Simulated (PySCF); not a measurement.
# HBr: a look at the electrons

Aim: take HBr and see where an electron leaves and enters, pull one bond apart with RHF, UHF and CASSCF, localise its valence orbitals, analyse its density (charges, bond critical points, surface potential) and compute its lowest excited states.

The runs use PySCF 2.14.0; levels as typed in each script, gas phase, geometry from GFN2-xTB.

**What was measured.**

Compiled equilibrium bond lengths of gaseous HBr are 0.1414 nm from spectroscopy [12] and 1.4145 Å from microwave spectroscopy [14]; a bond length of 1.41 Å is also tabulated [13]. Rotational constants were obtained from infrared line positions of the gas in an absorption cell, with a grating spectrometer that fully separated the lines of the two bromine isotopes [8]. For H⁷⁹Br, B₀ is 8.3516 ± 0.0001 cm⁻¹ and B₁ is 8.1190 ± 0.0001 cm⁻¹; for H⁸¹Br they are 8.3490 ± 0.0002 and 8.1165 ± 0.0002 cm⁻¹ [8]. The derived equilibrium constant of H⁷⁹Br, Bₑ = 8.4678 ± 0.0001 cm⁻¹ [8], is the one that corresponds to a calculated minimum-energy geometry. A compiled B of 8.46 cm⁻¹ [7] lies close to this equilibrium constant and well above B₀. The same infrared study places the fundamental of H⁷⁹Br at 2558.939 ± 0.001 cm⁻¹, and the first overtone at 5027.378 cm⁻¹ for H⁷⁹Br and 5026.636 cm⁻¹ for H⁸¹Br [8]. It also quotes a third overtone of H⁷⁹Br at 9694.495 cm⁻¹ from earlier photographic work [8]. Anharmonic analysis of the band centres gives a harmonic frequency ωₑ of 2649.855 cm⁻¹ for H⁷⁹Br [8]. Anharmonicity thus lowers the fundamental by about 91 cm⁻¹, and a harmonic calculation belongs beside ωₑ. Of the compiled stretching frequencies, 2558 cm⁻¹ for the vapour [18] matches the fundamental and 2650 cm⁻¹ [12] the harmonic value.

The compiled dissociation energies are 87.5 kcal/mol at 298 K [1], 87 kcal/mol [3] and 362 kJ/mol [2], which agree to within about 4 kJ/mol. A static well depth computed without spin-orbit coupling lies higher than the dissociation energy at absolute zero for two reasons: the zero-point energy of the molecule takes away about 16 kJ/mol, and the spin-orbit stabilisation of the free bromine atom about 15 kJ/mol more. At 298 K, thermal enthalpy restores about 4 kJ/mol. The enthalpy of formation of the gas from the elements is compiled as −36.2 kJ/mol [4, 5] and as −8.66 kcal/mol [6], the same value in different units; at 298 K the reference state of bromine is the liquid, so a calculation that starts from gaseous Br₂ must also include its vaporisation. The permanent dipole moment is compiled as 2.74 × 10⁻³⁰ C m [9], 0.82 D [10] and 0.827 D [11], which agree to about one per cent. Mean polarisability volumes are 3.49 Å³ from molar refraction [16], 3.58 × 10⁻²⁴ cm³ in an older compilation [15] and 3.61 × 10⁻²⁴ cm³ [17]; 1 Å³ equals 10⁻²⁴ cm³, so these values span 0.12 Å³. For the deuterated molecule DBr, the magnitude of the ⁷⁹Br nuclear quadrupole coupling is compiled as 533 MHz [19]. Comparison with a computed electric field gradient also requires the quadrupole moment of the ⁷⁹Br nucleus.

Sources

[1] a printed reference work, on bond dissociation energies of gaseous molecules
[2] a printed reference work, on chemical bonds, bond energies and intermolecular forces
[3] a printed reference work, on electronegativity, bond polarity and oxidation numbers
[4] a printed reference work, on thermochemical and physical properties of inorganic compounds
[5] a printed reference work, on standard thermodynamic data of elements and compounds
[6] a printed reference work, on heats and free energies of formation of compounds
[7] a printed reference work, on rotational energy levels and spectroscopy of linear molecules
[8] "Infrared Spectrum of Hydrobromic Aid" (1960, doi:10.6028/jres.064A.039)
[9] a printed reference work, on preparation and properties of halogens and hydrogen halides
[10] a printed reference work, on bond lengths and dipole moments of small molecules
[11] a printed reference work, on permittivity and dipole moments of gases
[12] a printed reference work, on molecular spectroscopy data for small molecules
[13] a printed reference work, on bond energies and bond lengths of simple molecules
[14] a printed reference work, on bond lengths and angles of gas-phase inorganic molecules
[15] a printed reference work, on heats of formation and intermolecular forces of molecules
[16] a printed reference work, on dipole moments and polarizabilities of small molecules
[17] a printed reference work, on molecular dipole moments, polarizabilities and electron affinities
[18] a printed reference work, on XH stretching frequencies of simple hydrides
[19] a printed reference work, on nuclear quadrupole coupling in diatomic halides

The values used for the comparison:

Liu, Meijer, Perez-Rios, Phys. Chem. Chem. Phys. 22 (2020) 24191 reports, for the gas of BrH: dipole moment 0.8272 D.

The results are compared with them further down.

## (1) Where the work starts

SMILES `Br`, 2 atoms, charge 0, spin multiplicity 1.

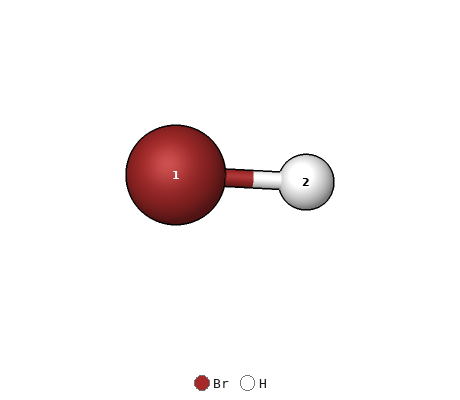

The geometry (bromine red, hydrogen white); atoms are numbered from 1 in the order of the file.

Geometry (Å):

```xyz
2
charge 0, multiplicity 1
Br    0.03893    0.00000    0.00000
H    -1.36266    0.00000    0.00000
```

## (2) Removing and adding an electron (BP86/def2-svp)

File input.py:

```python
import numpy as np
from pyscf import gto, scf, dft
from pyscf.scf import atom_ks, atom_hf
from scipy.linalg import block_diag

def solve(mol, dm0=None, hcore=None):
    mf = (dft.UKS if mol.spin else dft.RKS)(mol, xc='bp86')
    mf.grids.level = 3
    mf = mf.density_fit(auxbasis='def2-universal-jkfit')
    mf.conv_tol, mf.max_cycle = 1e-8, 80
    if hcore is not None:
        mf.get_hcore = lambda *args: hcore
    mf.kernel(dm0)
    if not mf.converged:
        mf = mf.newton().run(mf.mo_coeff, mf.mo_occ, max_cycle=30)
    assert mf.converged, 'SCF not converged'
    return mf

mol = gto.M(atom='''
Br     0.03893     0.00000     0.00000
H     -1.36266     0.00000     0.00000
''', basis='def2-svp', charge=0, spin=0, verbose=4)
mf = solve(mol)
out = dict(e0=mf.e_tot, dm0=mf.make_rdm1(), c=mf.mo_coeff, occ=mf.mo_occ, eps=mf.mo_energy)
for name, dq, spin in [('cation', 1, 1), ('anion', -1, 1)]:
    ion = mol.copy().set(charge=mol.charge + dq, spin=spin).build()
    mi = solve(ion)
    if spin and dq > 0 and mol.nao < 130:
        c, _, stable, _ = mi.stability(return_status=True)
        if not stable:
            mi = solve(ion, mi.make_rdm1(c, mi.mo_occ))
    print(name, 'vertical energy change / eV', (mi.e_tot - mf.e_tot) * 27.211386)
    out.update({'e_' + name: mi.e_tot, 'dm_' + name: mi.make_rdm1(), 's2_' + name: mi.spin_square()[0], 'eps_' + name: mi.mo_energy, 'occ_' + name: mi.mo_occ})
# spherically averaged free atoms, for the promolecule
atm = atom_ks.get_atm_nrks(mol, xc='bp86')
pro = block_diag(*[(atm[a[0]][2] * atm[a[0]][3]) @ atm[a[0]][2].T for a in mol._atom])
np.savez('result.npz', pro=pro, **out)
```

Started as:

```sh
$ OMP_NUM_THREADS=1 python input.py
```

Log:

```text
[ENV] PYSCF_TMPDIR <dir>
[ENV] PYSCF_MAX_MEMORY 1650
[INPUT] verbose = 4
[INPUT] num. atoms = 2
[INPUT] num. electrons = 36
[INPUT] charge = 0
[INPUT] spin (= nelec alpha-beta = 2S) = 0
[INPUT] symmetry False subgroup None
[INPUT] Mole.unit = angstrom
[INPUT] Symbol           X                Y                Z      unit          X                Y                Z       unit  Magmom
[INPUT]  1 Br     0.038930000000   0.000000000000   0.000000000000 AA    0.073567038029   0.000000000000   0.000000000000 Bohr   0.0
[INPUT]  2 H     -1.362660000000   0.000000000000   0.000000000000 AA   -2.575054200900   0.000000000000   0.000000000000 Bohr   0.0

nuclear repulsion = 13.2144224646295
number of shells = 15
number of NR pGTOs = 81
number of NR cGTOs = 37
basis = def2-svp
ecp = {}

******** <class 'pyscf.df.df_jk.DFRKS'> ********
method = DFRKS
initial guess = minao
damping factor = 0
level_shift factor = 0
DIIS = <class 'pyscf.scf.diis.CDIIS'>
diis_start_cycle = 1
diis_space = 8
diis_damp = 0
SCF conv_tol = 1e-08
SCF conv_tol_grad = None
SCF max_cycles = 80
direct_scf = False
XC library pyscf.dft.libxc version 7.0.0
    S. Lehtola, C. Steigemann, M. J.T. Oliveira, and M. A.L. Marques.,  SoftwareX 7, 1–5 (2018)
XC functionals = bp86
    A. D. Becke.,  Phys. Rev. A 38, 3098 (1988)
    J. P. Perdew.,  Phys. Rev. B 33, 8822 (1986)
radial grids:
    Treutler-Ahlrichs [JCP 102, 346 (1995); DOI:10.1063/1.469408] (M4) radial grids

becke partition: Becke, JCP 88, 2547 (1988); DOI:10.1063/1.454033
pruning grids: <function nwchem_prune at 0x710eaab97600>
grids dens level: 3
symmetrized grids: False
atomic radii adjust function: <function treutler_atomic_radii_adjust at 0x710eaab97ba0>
small_rho_cutoff = 0
Set gradient conv threshold to 0.0001
Initial guess from minao.
tot grids = 30232
init E= -2573.64916933699
[... the frontier-level lines of each cycle are left out ...]
cycle= 1 E= -2574.71192188791  delta_E= -1.06  |g|= 0.167  |ddm|= 1.18
cycle= 2 E= -2574.71234944793  delta_E= -0.000428  |g|= 0.129  |ddm|= 0.369
cycle= 3 E= -2574.71765804081  delta_E= -0.00531  |g|= 0.0492  |ddm|= 0.232
cycle= 4 E= -2574.71819730918  delta_E= -0.000539  |g|= 0.000899  |ddm|= 0.0477
cycle= 5 E= -2574.71819752213  delta_E= -2.13e-07  |g|= 0.000263  |ddm|= 0.00135
cycle= 6 E= -2574.71819753623  delta_E= -1.41e-08  |g|= 0.000105  |ddm|= 0.000378
cycle= 7 E= -2574.71819753866  delta_E= -2.43e-09  |g|= 1.48e-06  |ddm|= 0.000124
Extra cycle  E= -2574.71819753866  delta_E= 7.73e-12  |g|= 1.39e-06  |ddm|= 3.91e-06
converged SCF energy = -2574.71819753866

******** <class 'pyscf.df.df_jk.DFUKS'> ********
method = DFUKS
initial guess = minao
damping factor = 0
level_shift factor = 0
DIIS = <class 'pyscf.scf.diis.CDIIS'>
diis_start_cycle = 1
diis_space = 8
diis_damp = 0
SCF conv_tol = 1e-08
SCF conv_tol_grad = None
SCF max_cycles = 80
direct_scf = False
number electrons alpha = 18  beta = 17
XC library pyscf.dft.libxc version 7.0.0
    S. Lehtola, C. Steigemann, M. J.T. Oliveira, and M. A.L. Marques.,  SoftwareX 7, 1–5 (2018)
XC functionals = bp86
    A. D. Becke.,  Phys. Rev. A 38, 3098 (1988)
    J. P. Perdew.,  Phys. Rev. B 33, 8822 (1986)
radial grids:
    Treutler-Ahlrichs [JCP 102, 346 (1995); DOI:10.1063/1.469408] (M4) radial grids

becke partition: Becke, JCP 88, 2547 (1988); DOI:10.1063/1.454033
pruning grids: <function nwchem_prune at 0x710eaab97600>
grids dens level: 3
symmetrized grids: False
atomic radii adjust function: <function treutler_atomic_radii_adjust at 0x710eaab97ba0>
small_rho_cutoff = 0
Set gradient conv threshold to 0.0001
tot grids = 30232
init E= -2573.64916933699



cycle= 1 E= -2574.26217946317  delta_E= -0.613  |g|= 0.232  |ddm|= 1.07
cycle= 2 E= -2574.26789205403  delta_E= -0.00571  |g|= 0.24  |ddm|= 1.31
cycle= 3 E= -2574.28262664014  delta_E= -0.0147  |g|= 0.0443  |ddm|= 1.22



cycle= 4 E= -2574.2838016132  delta_E= -0.00117  |g|= 0.0163  |ddm|= 0.0466
cycle= 5 E= -2574.28395621793  delta_E= -0.000155  |g|= 0.00552  |ddm|= 0.0208
cycle= 6 E= -2574.28397667419  delta_E= -2.05e-05  |g|= 0.00109  |ddm|= 0.00721
cycle= 7 E= -2574.28397751708  delta_E= -8.43e-07  |g|= 0.000147  |ddm|= 0.00162
cycle= 8 E= -2574.28397753248  delta_E= -1.54e-08  |g|= 8.6e-06  |ddm|= 0.00022
cycle= 9 E= -2574.28397753251  delta_E= -2.82e-11  |g|= 5.29e-06  |ddm|= 8.32e-05
Extra cycle  E= -2574.2839775325  delta_E= 7.28e-12  |g|= 6.91e-06  |ddm|= 9.87e-05
converged SCF energy = -2574.2839775325  <S^2> = 0.75158251  2S+1 = 2.0015819
uhf_internal: lowest eigs of H = [2.74050287e-06 2.80879111e-01 5.12874323e-01]
<class 'pyscf.df.df_jk.DFUKS'> wavefunction is stable in the internal stability analysis
cation vertical energy change / eV 11.815728196384084

******** <class 'pyscf.df.df_jk.DFUKS'> ********
method = DFUKS
initial guess = minao
damping factor = 0
level_shift factor = 0
DIIS = <class 'pyscf.scf.diis.CDIIS'>
diis_start_cycle = 1
diis_space = 8
diis_damp = 0
SCF conv_tol = 1e-08
SCF conv_tol_grad = None
SCF max_cycles = 80
direct_scf = False
number electrons alpha = 19  beta = 18
XC library pyscf.dft.libxc version 7.0.0
    S. Lehtola, C. Steigemann, M. J.T. Oliveira, and M. A.L. Marques.,  SoftwareX 7, 1–5 (2018)
XC functionals = bp86
    A. D. Becke.,  Phys. Rev. A 38, 3098 (1988)
    J. P. Perdew.,  Phys. Rev. B 33, 8822 (1986)
radial grids:
    Treutler-Ahlrichs [JCP 102, 346 (1995); DOI:10.1063/1.469408] (M4) radial grids

becke partition: Becke, JCP 88, 2547 (1988); DOI:10.1063/1.454033
pruning grids: <function nwchem_prune at 0x710eaab97600>
grids dens level: 3
symmetrized grids: False
atomic radii adjust function: <function treutler_atomic_radii_adjust at 0x710eaab97ba0>
small_rho_cutoff = 0
Set gradient conv threshold to 0.0001
tot grids = 30232
init E= -2573.64916933699


cycle= 1 E= -2574.59251052049  delta_E= -0.943  |g|= 0.195  |ddm|= 2.71
cycle= 2 E= -2574.60595524882  delta_E= -0.0134  |g|= 0.18  |ddm|=  1.8
cycle= 3 E= -2574.62330518683  delta_E= -0.0173  |g|= 0.0447  |ddm|= 0.592
cycle= 4 E= -2574.62357497876  delta_E= -0.00027  |g|= 0.00243  |ddm|= 0.0225
cycle= 5 E= -2574.62357679479  delta_E= -1.82e-06  |g|= 0.00142  |ddm|= 0.00527
cycle= 6 E= -2574.62357796122  delta_E= -1.17e-06  |g|= 0.000376  |ddm|= 0.00291
cycle= 7 E= -2574.62357805831  delta_E= -9.71e-08  |g|= 3.66e-05  |ddm|= 0.000736
cycle= 8 E= -2574.6235780593  delta_E= -9.99e-10  |g|= 2.42e-06  |ddm|= 8.2e-05
Extra cycle  E= -2574.62357805932  delta_E= -1.23e-11  |g|= 1.46e-06  |ddm|= 1.01e-05
converged SCF energy = -2574.62357805932  <S^2> = 0.75056136  2S+1 = 2.0005613
anion vertical energy change / eV 2.5747271754041026
Spherically averaged atomic KS for {'H', 'Br'}

******** <class 'pyscf.scf.atom_ks.AtomSphAverageRKS'> ********
method = AtomSphAverageRKS
initial guess = vsap
damping factor = 0
level_shift factor = 0
diis_start_cycle = 1
diis_space = 12
SCF conv_tol = 1e-09
SCF conv_tol_grad = None
SCF max_cycles = 50
direct_scf = True
direct_scf_tol = 1e-13
XC library pyscf.dft.libxc version 7.0.0
    S. Lehtola, C. Steigemann, M. J.T. Oliveira, and M. A.L. Marques.,  SoftwareX 7, 1–5 (2018)
XC functionals = bp86
    A. D. Becke.,  Phys. Rev. A 38, 3098 (1988)
    J. P. Perdew.,  Phys. Rev. B 33, 8822 (1986)
radial grids:
    Treutler-Ahlrichs [JCP 102, 346 (1995); DOI:10.1063/1.469408] (M4) radial grids

becke partition: Becke, JCP 88, 2547 (1988); DOI:10.1063/1.454033
pruning grids: <function nwchem_prune at 0x710eaab97600>
grids dens level: 3
symmetrized grids: False
atomic radii adjust function: <function treutler_atomic_radii_adjust at 0x710eaab97ba0>
User specified grid scheme (100, 434)
small_rho_cutoff = 0
Set gradient conv threshold to 3.16228e-05
tot grids = 22928
init E= -2560.8400932976
cycle= 1 E= -2560.84229264516  delta_E= -0.0022  |g|=    0  |ddm|= 0.222
cycle= 2 E= -2560.8430580862  delta_E= -0.000765  |g|=    0  |ddm|= 0.27
cycle= 3 E= -2560.84754743651  delta_E= -0.00449  |g|=    0  |ddm|= 0.154
cycle= 4 E= -2560.84755134077  delta_E= -3.9e-06  |g|=    0  |ddm|= 0.0237
cycle= 5 E= -2560.84756382833  delta_E= -1.25e-05  |g|=    0  |ddm|= 0.011
cycle= 6 E= -2560.84756385955  delta_E= -3.12e-08  |g|=    0  |ddm|= 0.00139
cycle= 7 E= -2560.84756399623  delta_E= -1.37e-07  |g|=    0  |ddm|= 0.000844
cycle= 8 E= -2560.84756399643  delta_E= -1.99e-10  |g|=    0  |ddm|= 0.000173
Extra cycle  E= -2560.84756399653  delta_E= -9.82e-11  |g|=    0  |ddm|= 0.000141
Atomic HF for atom  Br  converged. SCF energy = -2560.84756399653

******** <class 'pyscf.scf.atom_ks.AtomSphAverageRKS'> ********
method = AtomSphAverageRKS
initial guess = vsap
damping factor = 0
level_shift factor = 0
diis_start_cycle = 1
diis_space = 12
SCF conv_tol = 1e-09
SCF conv_tol_grad = None
SCF max_cycles = 50
direct_scf = True
direct_scf_tol = 1e-13
XC library pyscf.dft.libxc version 7.0.0
    S. Lehtola, C. Steigemann, M. J.T. Oliveira, and M. A.L. Marques.,  SoftwareX 7, 1–5 (2018)
XC functionals = bp86
    A. D. Becke.,  Phys. Rev. A 38, 3098 (1988)
    J. P. Perdew.,  Phys. Rev. B 33, 8822 (1986)
radial grids:
    Treutler-Ahlrichs [JCP 102, 346 (1995); DOI:10.1063/1.469408] (M4) radial grids

becke partition: Becke, JCP 88, 2547 (1988); DOI:10.1063/1.454033
pruning grids: <function nwchem_prune at 0x710eaab97600>
grids dens level: 3
symmetrized grids: False
atomic radii adjust function: <function treutler_atomic_radii_adjust at 0x710eaab97ba0>
User specified grid scheme (100, 434)
small_rho_cutoff = 0
Set gradient conv threshold to 3.16228e-05
tot grids = 26240
init E= 12.7608985835546
cycle= 1 E= 12.7507870501038  delta_E= -0.0101  |g|=    0  |ddm|= 0.26
cycle= 2 E= 12.7506485357999  delta_E= -0.000139  |g|=    0  |ddm|= 0.0303
cycle= 3 E= 12.7506462813509  delta_E= -2.25e-06  |g|=    0  |ddm|= 0.00387
cycle= 4 E= 12.7506462449837  delta_E= -3.64e-08  |g|=    0  |ddm|= 0.000491
cycle= 5 E= 12.7506462443963  delta_E= -5.87e-10  |g|=    0  |ddm|= 6.24e-05
Extra cycle  E= 12.7506462443868  delta_E= -9.49e-12  |g|=    0  |ddm|= 7.93e-06
Atomic HF for atom  H  converged. SCF energy = 12.7506462443868
```

Run time: 6.8 s. Hardware: 1 thread of Intel Xeon Platinum 8488C (Sapphire Rapids), shared host; peak memory 0.2 GiB.

The free atoms at the end serve only for the promolecule density; their printed energies are not used.

## (3) Analysis of result.npz

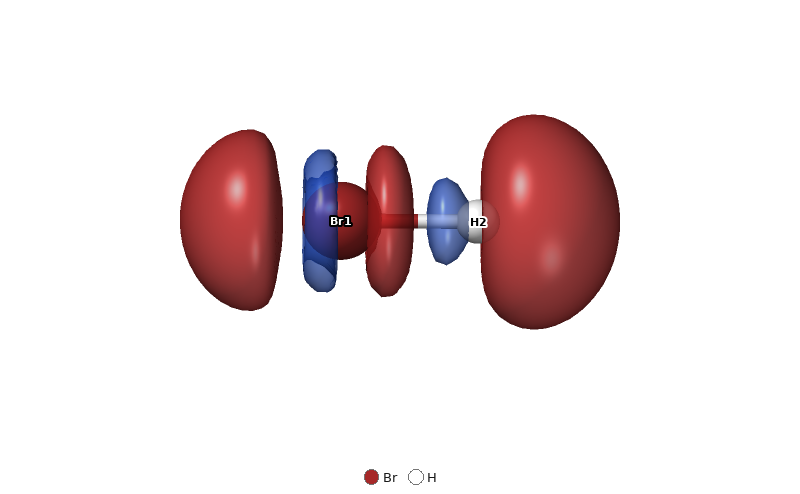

Fukui function f⁺ = ρ(N+1) − ρ(N) at fixed geometry, surfaces at ±0.04 e/Å³ (red positive, blue negative).

*Which atoms respond most to the addition of an electron?*

f⁺ (Hirshfeld-condensed), largest first: Br1 (0.53) and H2 (0.47); the vertical electron affinity is −2.58 eV (negative: the extra electron isn't bound in the gas phase and is held by the finite basis). Orbital relaxation makes it negative in places (0.06 e in all).

| atom | f⁺ | charge |
| --- | --- | --- |
| Br1 | +0.53 | −0.09 |
| H2 | +0.47 | +0.09 |

(Continued in part 2 of 4.)
